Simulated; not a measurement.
# Co (Cobalt): from the listed structure to its properties

This session takes Co (Cobalt) and sets out to find the equilibrium cell and see whether it has a gap, which orbitals make up the states near it and how charge is shared.

Program: an electronic-structure code. Level of theory: DFT r2SCAN, scalar-relativistic, plane waves, PAW. These are calculated values, not measurements.

**The experiment to reproduce.**

From a printed reference work, data compilation, for a bulk crystal of Co at 293.15 K: lattice constant a 2.5071 Å.

How close the calculation comes is told below.

## 1. The starting structure

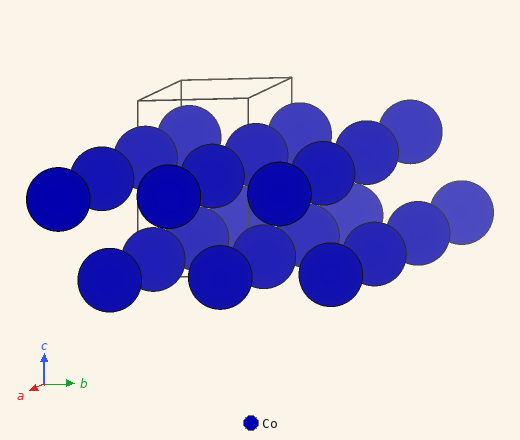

The starting structure, seen slightly off an axis (cobalt blue). 4×3×1 cells are drawn.

Structure file:

```xyz
2
Lattice="2.5074 0.0000 0.0000 -1.2537 2.1715 0.0000 0.0000 0.0000 4.0699" Properties=species:S:1:pos:R:3 pbc="T T T"
Co    0.0000    1.4476    1.0175
Co    1.2537    0.7238    3.0524
```

Source of the structure: the Crystallography Open Database.

## 2. Quick check of gap, pressure and forces

input.yaml reads:

```yaml
crystal:
  lattice:
    - [2.5074, 0.0, 0.0]
    - [-1.2537, 2.1714720974, 0.0]
    - [0.0, 0.0, 4.0699]
  atoms:
    - { symbol: Co, position: [0.3333333333, 0.6666666667, 0.25], spin: 3.0 }
    - { symbol: Co, position: [0.6666666667, 0.3333333333, 0.75], spin: 3.0 }
basis:
  ecutwfc: 500
kpoints:
  mp_grid: { grid: [9, 9, 4] }
hamiltonian:
  xc: r2scan
scf:
  occupations: { method: gaussian, width: 0.1 }
  lower_state_search: "off"
output:
  forces: true
  stress: true
  eigenvalues: true
  populations: true
magnetization:
  spin_polarized: true
```

On the command line:

```
$ dft run input.yaml --threads 1 --pin off --max-ram 2560MiB --backend cpu --events-out ev --progress --plain --runs-dir out
```

What it wrote:

```text
Warning: RAYON_NUM_THREADS=1 ignored (pool sized by the plan → 1); use --threads N
Engine: dft, x86_64-unknown-linux-gnu
Pseudopotentials: kind: paw
Pseudopotential: Co, paw, valence charge 17, recommended cutoff 500 eV (meta_gga), Co.paw
Functional definition: r2SCAN
  parameter k0 = 0.174
  parameter k1 = 0.065
  parameter a1 = 4.9479
  exchange = r2scan_x(k0 = k0, k1 = k1, a1 = a1)
  correlation = r2scan_c
Crystal: 2 atoms, lattice volume = 22.160 Å³
Basis set: ecut = 500 eV, 573 PW (Γ), exchange–correlation on 80×80×120 points (64 copies of the dense FFT grid, shifted against one another)
Bands: 24, of which v1, the nominal top of the filled ones, is band 17 counted from 1 (16 counted from 0)
Symmetry: 24 space group operations
Space group: P63/mmc (ITA 194), of the structure as read, at distance tolerance 2.8e-5 Å
Magnetic group: BNS 194.263 (UNI 1493), of the structure as read, at distance tolerance 2.8e-5 Å
k-points: 36 of 324
Non-local potential: Co, projectors of the file, l = 0: 3, l = 1: 2, l = 2: 3, l = 3: 1
PAW form: soft (Blöchl's): semilocal exchange-correlation on the pseudo side does not see the compensation charge
PAW frozen core: Co, regenerated for the run's functional (the file was generated under x = pbe(κ = 0.804, μ = 0.2195149727645171), c = pbe(β = 0.06672455060314922))
PAW one-centre angular grid: Co, 590 points (default); XC on 160 Gauss nodes
Initial density: superposition of atomic densities (chi_scale 0.1, normalization cell)
Starting moments: Σ|m| = 6 μB on 2 of 2 sites
Initial wavefunctions: pseudopotential atomic-orbital guess
Functional: x = r2scan, c = r2scan; τ floored in thin density (d = 2e-4 eV/Å³)
iter 1 solved again at ethr=1.08e-3 eV; its pass at ethr=3.10e-3 eV (dr2=3.67e-1 eV) is discarded
SCF iter   1: F=-10262.669740 eV  HF=-10262.351198 eV  |F-HF|=3.19e-1  |Δ(HF+E_count)|=         —  Δρ=9.23e-2 (↑9.23e-2 ↓5.25e-2)  dr2=3.65e-1  dr2_τ=3.64e-2  dr2_m=1.01e0  M=4.150 μB ∫|m|=4.437 μB  β_m=0.97  ethr=1.08e-3  ⟨swp⟩=1.0  Hψ=9310  notcnv=0
Mixer restart at iter 1: flushing history
preconditioner: auto → none  [metal: Δε(μ)=0.042 eV  Ē_g=11.633 eV  σ=0.100 eV  W_gap=0.23  n_scr=8 (ndim 8)  ℏωp=33.5 eV  f_vac=0.000  D(μ)=1.62/eV (n_scr^D=22)  sad-step TF]
spin-set hold released at iteration 1 (the charge has settled, or the pull on large starting moments outlasts its swing): the magnetisation degrees of freedom join the quasi-Newton model from the next iteration; the mixer history was flushed
SCF iter   2: F=-10263.005935 eV  HF=-10262.819811 eV  |F-HF|=1.86e-1  |Δ(HF+E_count)|=   4.69e-1  Δρ=1.64e-2 (↑1.64e-2 ↓1.29e-2)  dr2=2.14e-2  dr2_τ=4.08e-3  dr2_m=3.69e-2  M=3.750 μB ∫|m|=4.391 μB  β_m=1.20  ethr=1.07e-3  ⟨swp⟩=2.0  Hψ=2987  notcnv=0  κ⁻¹=1.0e0(r=1)
SCF iter   3: F=-10263.019527 eV  HF=-10262.930104 eV  |F-HF|=8.94e-2  |Δ(HF+E_count)|=   1.10e-1  Δρ=5.05e-3 (↑3.75e-3 ↓5.05e-3)  dr2=9.18e-3  dr2_τ=2.26e-4  dr2_m=7.86e-4  M=3.682 μB ∫|m|=4.425 μB  β_m=1.20  ethr=6.28e-5  ⟨swp⟩=2.0  Hψ=3415  notcnv=0  defer=29  κ⁻¹=1.4e-2(r=2)
SCF iter   4: F=-10263.026156 eV  HF=-10262.970561 eV  |F-HF|=5.56e-2  |Δ(HF+E_count)|=   4.05e-2  Δρ=3.09e-3 (↑3.09e-3 ↓2.96e-3)  dr2=3.19e-3  dr2_τ=1.23e-4  dr2_m=3.81e-4  M=3.680 μB ∫|m|=4.402 μB  β_m=1.20  ethr=2.70e-5  ⟨swp⟩=1.8  Hψ=2697  notcnv=0  defer=31  κ⁻¹=3.1e-3(r=3)
SCF iter   5: F=-10263.031783 eV  HF=-10263.009528 eV  |F-HF|=2.23e-2  |Δ(HF+E_count)|=   3.90e-2  Δρ=2.46e-3 (↑1.69e-3 ↓2.46e-3)  dr2=8.71e-4  dr2_τ=5.17e-5  dr2_m=3.68e-4  M=3.678 μB ∫|m|=4.368 μB  β_m=1.20  ethr=9.39e-6  ⟨swp⟩=2.0  Hψ=3470  notcnv=0  defer=31  κ⁻¹=2.9e-4(r=4)
SCF iter   6: F=-10263.035037 eV  HF=-10263.033039 eV  |F-HF|=2.00e-3  |Δ(HF+E_count)|=   2.35e-2  Δρ=1.90e-3 (↑5.34e-4 ↓1.90e-3)  dr2=6.47e-4  dr2_τ=3.46e-6  dr2_m=1.14e-4  M=3.672 μB ∫|m|=4.320 μB  β_m=1.20  ethr=2.56e-6  ⟨swp⟩=2.1  Hψ=3527  notcnv=0  defer=41  κ⁻¹=1.4e-5(r=5)
SCF iter   7: F=-10263.035243 eV  HF=-10263.034340 eV  |F-HF|=9.02e-4  |Δ(HF+E_count)|=   1.30e-3  Δρ=1.15e-3 (↑2.94e-4 ↓1.15e-3)  dr2=2.25e-4  dr2_τ=9.47e-7  dr2_m=4.89e-5  M=3.670 μB ∫|m|=4.314 μB  β_m=1.20  ethr=1.90e-6  ⟨swp⟩=1.9  Hψ=2646  notcnv=0  defer=41  κ⁻¹=8.9e-6(r=6)
SCF iter   8: F=-10263.035381 eV  HF=-10263.035242 eV  |F-HF|=1.39e-4  |Δ(HF+E_count)|=   9.02e-4  Δρ=2.44e-4 (↑1.11e-4 ↓2.44e-4)  dr2=7.47e-6  dr2_τ=1.06e-7  dr2_m=3.47e-6  M=3.667 μB ∫|m|=4.304 μB  β_m=1.20  ethr=6.60e-7  ⟨swp⟩=2.0  Hψ=2824  notcnv=0  defer=41  κ⁻¹=1.2e-6(r=7)
SCF iter   9: F=-10263.035377 eV  HF=-10263.035328 eV  |F-HF|=4.88e-5  |Δ(HF+E_count)|=   8.61e-5  Δρ=1.17e-4 (↑9.83e-5 ↓1.17e-4)  dr2=1.05e-6  dr2_τ=4.90e-8  dr2_m=1.05e-6  M=3.667 μB ∫|m|=4.302 μB  β_m=1.20  ethr=2.20e-8  ⟨swp⟩=2.0  Hψ=2783  notcnv=0  defer=41  κ⁻¹=1.7e-7(r=8)
SCF iter  10: F=-10263.035389 eV  HF=-10263.035384 eV  |F-HF|=4.71e-6  |Δ(HF+E_count)|=   5.64e-5  Δρ=5.59e-5 (↑4.47e-5 ↓5.59e-5)  dr2=4.14e-7  dr2_τ=9.78e-9  dr2_m=3.62e-8  M=3.666 μB ∫|m|=4.299 μB  β_m=1.20  ethr=3.10e-9  ⟨swp⟩=2.4  Hψ=2939  notcnv=0  defer=41  κ⁻¹=1.0e-6(r=8)
SCF iter  11: F=-10263.035391 eV  HF=-10263.035390 eV  |F-HF|=1.45e-6  |Δ(HF+E_count)|=   5.52e-6  Δρ=4.34e-5 (↑2.68e-5 ↓4.34e-5)  dr2=3.10e-7  dr2_τ=5.58e-9  dr2_m=2.65e-8  M=3.666 μB ∫|m|=4.297 μB  β_m=1.20  ethr=1.22e-9  ⟨swp⟩=2.1  Hψ=2897  notcnv=0  defer=41  κ⁻¹=3.0e-6(r=8)
SCF iter  12: F=-10263.035392 eV  HF=-10263.035391 eV  |F-HF|=1.25e-6  |Δ(HF+E_count)|=   8.21e-7  Δρ=2.02e-5 (↑2.02e-5 ↓1.61e-5)  dr2=2.28e-8  dr2_τ=2.63e-9  dr2_m=2.99e-8  M=3.666 μB ∫|m|=4.297 μB  β_m=1.20  ethr=2.94e-10  ⟨swp⟩=5.7  Hψ=7500  notcnv=0  κ⁻¹=2.1e-6(r=8)
SCF iter  13: F=-10263.035392 eV  HF=-10263.035392 eV  |F-HF|=2.74e-7  |Δ(HF+E_count)|=   1.17e-6  Δρ=1.14e-5 (↑1.14e-5 ↓7.43e-6)  dr2=1.80e-8  dr2_τ=3.49e-10  dr2_m=3.56e-9  M=3.666 μB ∫|m|=4.297 μB  β_m=1.20  ethr=6.70e-11  ⟨swp⟩=4.7  Hψ=6345  notcnv=0  κ⁻¹=1.9e-6(r=8)
SCF iter  14: F=-10263.035392 eV  HF=-10263.035392 eV  |F-HF|=1.90e-7  |Δ(HF+E_count)|=   1.12e-7  Δρ=8.16e-6 (↑1.36e-6 ↓8.16e-6)  dr2=7.99e-9  dr2_τ=4.49e-11  dr2_m=3.57e-9  M=3.666 μB ∫|m|=4.298 μB  β_m=1.20  ethr=5.29e-11  ⟨swp⟩=4.0  Hψ=5397  notcnv=0  κ⁻¹=3.1e-6(r=8)
SCF iter  15: F=-10263.035392 eV  HF=-10263.035392 eV  |F-HF|=1.38e-8  |Δ(HF+E_count)|=   2.05e-7  Δρ=2.58e-6 (↑1.58e-6 ↓2.58e-6)  dr2=2.32e-10  dr2_τ=2.58e-11  dr2_m=7.02e-10  M=3.666 μB ∫|m|=4.298 μB  ethr=2.35e-11  ⟨swp⟩=4.4  Hψ=5702  notcnv=0
SCF 1 converged in 15 iterations: F = -10263.035392 eV  dr2 = 2.32e-10
this state was not tested for a lower state beside it, because the mixer in use, unlike msr1, does not test its closes by its own steps (another_mixer; see scf.mixing.algorithm and scf.lower_state_search)
SCF converged after 15 iterations
Magnetization: 3.6657 μB (18.8328 up, 15.1672 down)
Absolute magnetization: 4.3010 μB (∫|ρ↑−ρ↓|, with the PAW one-centre terms)
Spin contamination: 0.1418 ħ² per cell (⟨S²⟩ above its minimum at these occupations)
Per-site moments (μB) at R_I (Å): [(1.9716457129486242, 1.0301526960579444), (1.9716457129486238, 1.0301526960579444)]
Free energy (F): -10263.035392 eV
Harris-Foulkes:  -10263.035392 eV  (|F-HF|=1.38e-8)
Internal energy: -10263.026283 eV  (E = F + TS)
E sigma→0 (E₀):  -10263.030838 eV
Entropy (-TS):   -0.009109 eV (-4.555 meV/atom)
Fermi energy:    18.275975 eV
--- Per-component energies (eV) ---
  E_band       = -554.711712
  E_kinetic    = 906.160841
  E_local      = -5725.006801  (includes V_loc(G=0)·N_el)
  E_nonlocal   = 911.480520
  E_hartree    = 2397.635107
  E_xc         = -314.800847
  E_vxc        = -459.157671  (∫ρ·V_xc dr)
  E_paw        = -3046.630361  (= ΣΔE_a)
  E_vpaw       = -1012.841221  (= ΣTr[D̂ρ^β])
  E_aug_tail   = 0.000076  (compensation charges beyond the density's cutoff)
  E_vtau       = 29.381296  (kinetic-family band-sum trace: ∫τ·v_τ [+ j·A + Jᵃ·Aᵃ] dr)
  E_ewald      = -5391.274405
  E_core_change = -0.590412  (= ΣΔE_core)
  E_smearing   = -0.009109  (= −TS)
  E_closure    = 0.000000  (closes the sum)
  Σ components = -10263.035392   (vs F -10263.035392, Δ=0.00e0)
--- Forces (eV/Å), atoms counted from 1 ---
  atom   1  Co     0.00000000     0.00000000     0.00000000
  atom   2  Co    -0.00000000     0.00000000     0.00000000
  max |Σ_I F_I| component: 2.31e-18 eV/Å
--- Stress (GPa, compression-positive) ---
       -7.514969       0.000000       0.000000
       -0.000000      -7.514969       0.000000
        0.000000       0.000000      -7.734302
  P = ⅓ Tr σ = -7.5881 GPa (-75.881 kbar)
--- Band table (eV; the first three rows and the last of 72) ---
  k-point 0 ↑: bands = ["-82.1748", "-82.1264", "-44.1029", "-43.8402", "-43.8402", "-43.8056", "-43.7970", "-43.7970", "8.9347", "12.5187", "14.8426", "14.8650", "14.8650", "15.1546", "15.1546", "15.4689", "15.4689", "16.5179", "16.5179", "17.9242", "24.1200", "40.5689", "42.8143", "42.8143"]
  k-point 1 ↑: bands = ["-82.1677", "-82.1335", "-44.0599", "-43.8497", "-43.8338", "-43.8338", "-43.8034", "-43.8034", "9.5621", "12.3842", "14.7119", "14.7636", "14.7636", "15.0130", "15.0130", "15.7722", "15.7722", "15.9701", "16.4708", "16.4708", "27.3301", "39.2888", "40.8557", "42.6488"]
  k-point 2 ↑: bands = ["-82.1506", "-82.1506", "-43.9553", "-43.9553", "-43.8186", "-43.8186", "-43.8186", "-43.8186", "11.1837", "11.1837", "14.6259", "14.6259", "14.7958", "14.7958", "14.7958", "14.7958", "16.2204", "16.2204", "16.2204", "16.2204", "33.0846", "33.0846", "41.3032", "41.3032"]
  k-point 35 ↓: bands = ["-78.9597", "-78.9597", "-40.9372", "-40.9372", "-40.8605", "-40.8605", "-40.7262", "-40.7262", "15.5390", "15.5390", "15.7188", "15.7188", "16.3457", "16.3457", "18.2792", "18.2792", "19.5512", "19.5512", "24.4653", "24.4653", "26.2245", "26.2245", "28.6413", "28.6413"]
--- Löwdin populations: 2 sites ---
  site symbol       q [e]    m [muB]
     0     Co     16.7495     1.9476
     1     Co     16.7495     1.9476
  spilling = 0.014734 (of n_electrons = 34.000000)
```

It took 7.7 s on 1 thread of an x86-64 CPU, shared host; peak memory 0.41 GiB.

By site:

| atom | moment in the atom's sphere (μB) | Löwdin electrons |
| --- | --- | --- |
| Co1 | 1.97 | 16.75 |
| Co2 | 1.97 | 16.75 |

The Löwdin counts miss 0.50 of the 34 electrons, which the atomic orbitals do not span, so they are no charges.

The probe gives pressure -7.6 GPa, largest force 0.00 eV/Å, gap on this mesh none (metal). By this gap the next run takes a mesh of 21×21×10.

(Continued in part 2 of 3.)
